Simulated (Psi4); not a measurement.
# IBr (iodine monobromide): a first try and a second

Aim: the energy of IBr (iodine monobromide) at MP2.5/def2-TZVPPD (Cholesky decomposition, core potential, density fitting for correlation).

Program for the calculation: Psi4 1.11.

1 further run of the same task is left out (set aside as unsound or not needed).

**Experimental background.**

Iodine monobromide is a heteronuclear diatomic interhalogen; the values below refer to the gas-phase molecule.

The equilibrium I–Br distance from microwave spectroscopy is 2.4691 Å [7]. A compiled bond length of 2.485 Å [8] is an older value and is too long for the equilibrium distance.

Compiled values for the dissociation of IBr into iodine and bromine atoms are 41.9 kcal/mol [4] and 1.82 eV [6], which are equal within rounding. The first is listed for 298 K but matches the dissociation energy at 0 K; the bond enthalpy at 298 K is higher by roughly 0.6 kcal/mol. An experimental bond energy of 42.8 kcal/mol is also tabulated [5], 0.9 kcal/mol above the first.

The compiled standard enthalpy of formation of the gas is 9.76 kcal/mol [1], or 40.8 kJ/mol at 298.15 K [3], the same value in different units. At 0 K it is 11.91 ± 0.02 kcal/mol [2]. The two temperatures imply different reference states, since bromine is conventionally liquid at 298 K but solid at 0 K, so the values are not interchangeable.

X-ray absorption was recorded through the ion yield from an effusive jet of IBr, using synchrotron radiation. The pre-edge resonance at the Br K-edge, a transition from Br 1s to the 4pσ* orbital, lies at about 13474 eV, roughly 1 eV higher than in Br₂ and 2 eV lower than in CF₃Br [9]. The I K-edge has its inflection point at about 33165 eV, on an energy scale calibrated at the Xe K-edge; it is broadened by a lifetime width of about 10 eV and by pre-edge resonances [9]. Neither energy is a direct measure of a 1s ionization energy.

Sources

[1] a printed reference work, on standard formation enthalpies of inorganic substances
[2] a printed reference work, on enthalpies of formation of small gas molecules
[3] a printed reference work, on standard thermodynamic properties of inorganic substances
[4] a printed reference work, on bond dissociation energies of gaseous molecules
[5] a printed reference work, on polar covalence and bond energies of gaseous halides
[6] a printed reference work, on electron affinities and diatomic molecule dissociation energies
[7] a printed reference work, on gas-phase molecular structures of inorganic compounds
[8] a printed reference work, on equilibrium geometries of small main-group molecules
[9] "X-ray induced electron and ion fragmentation dynamics in IBr" (2023, arXiv:2302.02495)

The runs below aren't set against these values.

## 1. Starting point

IBr has 2 atoms, charge 0, and is taken as a singlet. SMILES: `BrI`. Geometry: relaxed at GFN2-xTB (4 decimals).

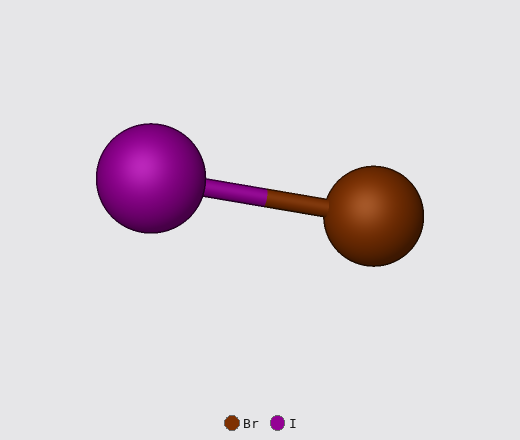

Viewed from a chosen angle; bromine brown, iodine purple.

## 2. First attempt

File bri.sdf:

```

     RDKit          3D

  2  1  0  0  0  0  0  0  0  0999 V2000
    0.0000    0.0000    0.0000 Br  0  0  0  0  0  0  0  0  0  0  0  0
    0.0000    0.0000    2.4580 I   0  0  0  0  0  0  0  0  0  0  0  0
  2  1  1  0
M  END
$$$$
```

File bri.py:

```python
import psi4
from rdkit import Chem

psi4.set_memory('1600 MB')
psi4.set_num_threads(1)
psi4.set_output_file('psi4.out', False)

rd = Chem.SDMolSupplier('bri.sdf', removeHs=False, sanitize=False)[0]
xyz = rd.GetConformer().GetPositions()
atoms = '\n'.join(f'{a.GetSymbol()} {x:.4f} {y:.4f} {z:.4f}' for a, (x, y, z) in zip(rd.GetAtoms(), xyz))
molecule = psi4.geometry('0 1\n' + atoms + '')

psi4.set_options(dict(basis='def2-TZVPPD', scf_type='cd', num_frozen_docc=13, mp_type='df', maxiter=6))

E = psi4.energy("mp2.5", molecule=molecule)
print(f'mp2.5 energy: {E:.10f} Eh')
```

Started as:

```sh
python bri.py
```

psi4.out:

```text
Psi4 1.11 release

   => Loading Basis Set <=

    Name: DEF2-TZVPPD
    Role: ORBITAL
    Keyword: BASIS

    !!!  WARNING: ECP capability is in beta. Please check occupations closely.  !!!

         ---------------------------------------------------------
                                   SCF
                              RHF Reference
                        1 Threads,   1525 MiB Core
         ---------------------------------------------------------

  ==> Geometry <==

    Molecular point group: c2v
    Full point group: C_inf_v

    Geometry (in Angstrom), charge = 0, multiplicity = 1:

[... 63 lines left out ...]
  ==> Pre-Iterations <==

  SCF Guess: Superposition of Atomic Densities via on-the-fly atomic UHF (no occupation information).

   -------------------------
    Irrep   Nso     Nmo
   -------------------------
     A1        50      50
     A2        12      12
     B1        27      27
     B2        27      27
   -------------------------
    Total     116     116
   -------------------------

  ==> Iterations <==

                        Total Energy        Delta E     RMS |[F,P]|

   @RHF iter SAD: -2864.92387756904918   -2.86492e+03   0.00000e+00
   @RHF iter   1: -2868.73875525232825   -3.81488e+00   2.01850e-02 DIIS/ADIIS
   @RHF iter   2: -2869.01897676873159   -2.80222e-01   9.96111e-03 DIIS/ADIIS
   @RHF iter   3: -2869.08090350271186   -6.19267e-02   5.73182e-04 DIIS/ADIIS
   @RHF iter   4: -2869.08151495159473   -6.11449e-04   2.51870e-04 DIIS/ADIIS
   @RHF iter   5: -2869.08164052119128   -1.25570e-04   7.32626e-05 DIIS
   @RHF iter   6: -2869.08167643877732   -3.59176e-05   1.90407e-05 DIIS

PsiException: Could not converge SCF iterations in 6 iterations.

  Failed to converge.
```

The script printed:

```text
Traceback (most recent call last):
  File "bri.py", line 15, in <module>
    E = psi4.energy("mp2.5", molecule=molecule)
psi4.driver.p4util.exceptions.SCFConvergenceError: Could not converge SCF iterations in 6 iterations.
```

It took 15 s on 1 thread of Intel Xeon Platinum 8259CL at 2.50GHz (Skylake/Cascade Lake), shared host; peak memory 0.31 GiB.

## 3. What went wrong

The iterations ended before the threshold was met.

The telling line is `psi4.driver.p4util.exceptions.SCFConvergenceError: Could not converge SCF iterations in 6 iterations.`. The fault: the iteration cap is too low for convergence. To mend it: iteration cap at its default in place of 6.

## 4. The mended input

bri.sdf is that of step 2.

File bri.py:

```python
import psi4
from rdkit import Chem

psi4.set_memory('1600 MB')
psi4.set_num_threads(1)
psi4.set_output_file('psi4.out', False)

rd = Chem.SDMolSupplier('bri.sdf', removeHs=False, sanitize=False)[0]
xyz = rd.GetConformer().GetPositions()
atoms = '\n'.join(f'{a.GetSymbol()} {x:.4f} {y:.4f} {z:.4f}' for a, (x, y, z) in zip(rd.GetAtoms(), xyz))
mol = psi4.geometry('0 1\n' + atoms + '')

psi4.set_options({
    'basis': 'def2-TZVPPD',
    'scf_type': 'cd',
    'num_frozen_docc': 13,
    'mp_type': 'df',
})

energy_value, wavefunction = psi4.energy('mp2.5', molecule=mol, return_wfn=True)
print(f'total energy {energy_value:.8f} hartree = {energy_value * 27.211386:.5f} eV')
```

Started as:

```sh
python bri.py
```

psi4.out:

```text
[...]
    !!!  WARNING: ECP capability is in beta. Please check occupations closely.  !!!
[...]
  Running in c2v symmetry.
[...]
  Nuclear repulsion =  188.376753188059411
[...]
  Multiplicity = 1
[...]
  Nalpha       = 30
  Nbeta        = 30
[...]
    Number of basis functions: 116
[...]
   @RHF iter   1: -2868.73875525232825   -3.81488e+00   2.01850e-02 ADIIS/DIIS
[...]
   @RHF iter  12: -2869.08168045148432   -1.81899e-12   3.41479e-09 DIIS
[...]
    Orbital Energies [Eh]
    ---------------------
    Doubly Occupied:
       1A1  -490.053583     2A1   -65.195030     3A1   -58.550605
       1B2   -58.548622     1B1   -58.548622     4A1    -9.867051
       5A1    -7.779579     6A1    -7.480036     2B1    -7.471267
       2B2    -7.471266     7A1    -5.637045     3B1    -5.622629
       3B2    -5.622629     8A1    -3.223108     4B1    -3.218971
       4B2    -3.218962     9A1    -3.207857     1A2    -3.207837
      10A1    -2.333131     5B1    -2.326775     5B2    -2.326775
      11A1    -2.310943     2A2    -2.310915    12A1    -1.049392
      13A1    -0.877667    14A1    -0.504059     6B1    -0.476828
       6B2    -0.476822     7B1    -0.378080     7B2    -0.378077
[...]
  @RHF Final Energy: -2869.08168045148432
   => Energetics <=
    Nuclear Repulsion Energy =            188.3767531880594106
    One-Electron Energy =               -4475.5685405894691939
    Two-Electron Energy =                1418.1101069499254663
    Total Energy =                      -2869.0816804514843170
[...]
 Multipole Moments:
 ------------------------------------------------------------------------------------
     Multipole            Electronic (a.u.)      Nuclear  (a.u.)        Total (a.u.)
 ------------------------------------------------------------------------------------
 L = 1.  Multiply by 2.5417464519 to convert [e a0] to [Debye]
 Dipole X            :          0.0000000            0.0000000            0.0000000
 Dipole Y            :          0.0000000            0.0000000            0.0000000
 Dipole Z            :         56.0366067          -55.7128304            0.3237763
 Magnitude           :                                                    0.3237763
[...]
	DF-MP2 Total Energy (a.u.)         : -2869.85075994838053
[...]
	DF-MP3 Total Energy (a.u.)         : -2869.81921350251514
[...]
```

The script printed:

```text
total energy -2869.83498673 hartree = -78092.18758 eV
```

Run time: 18 s. Hardware: 1 thread of Intel Xeon Platinum 8259CL at 2.50GHz (Skylake/Cascade Lake), shared host; peak memory 0.38 GiB.

## 5. Outcome

At MP2.5/def2-TZVPPD (Cholesky decomposition, core potential, density fitting for correlation):

| quantity | value |
| --- | --- |
| total energy | -2869.83499 Eh |
| HOMO energy (Hartree–Fock orbitals) | -10.29 eV |
| LUMO energy (Hartree–Fock orbitals) | -0.33 eV |
| HOMO–LUMO gap (Hartree–Fock orbitals) | 9.96 eV |
| correlation energy (13 core orbitals frozen) | -753.3 mEh |
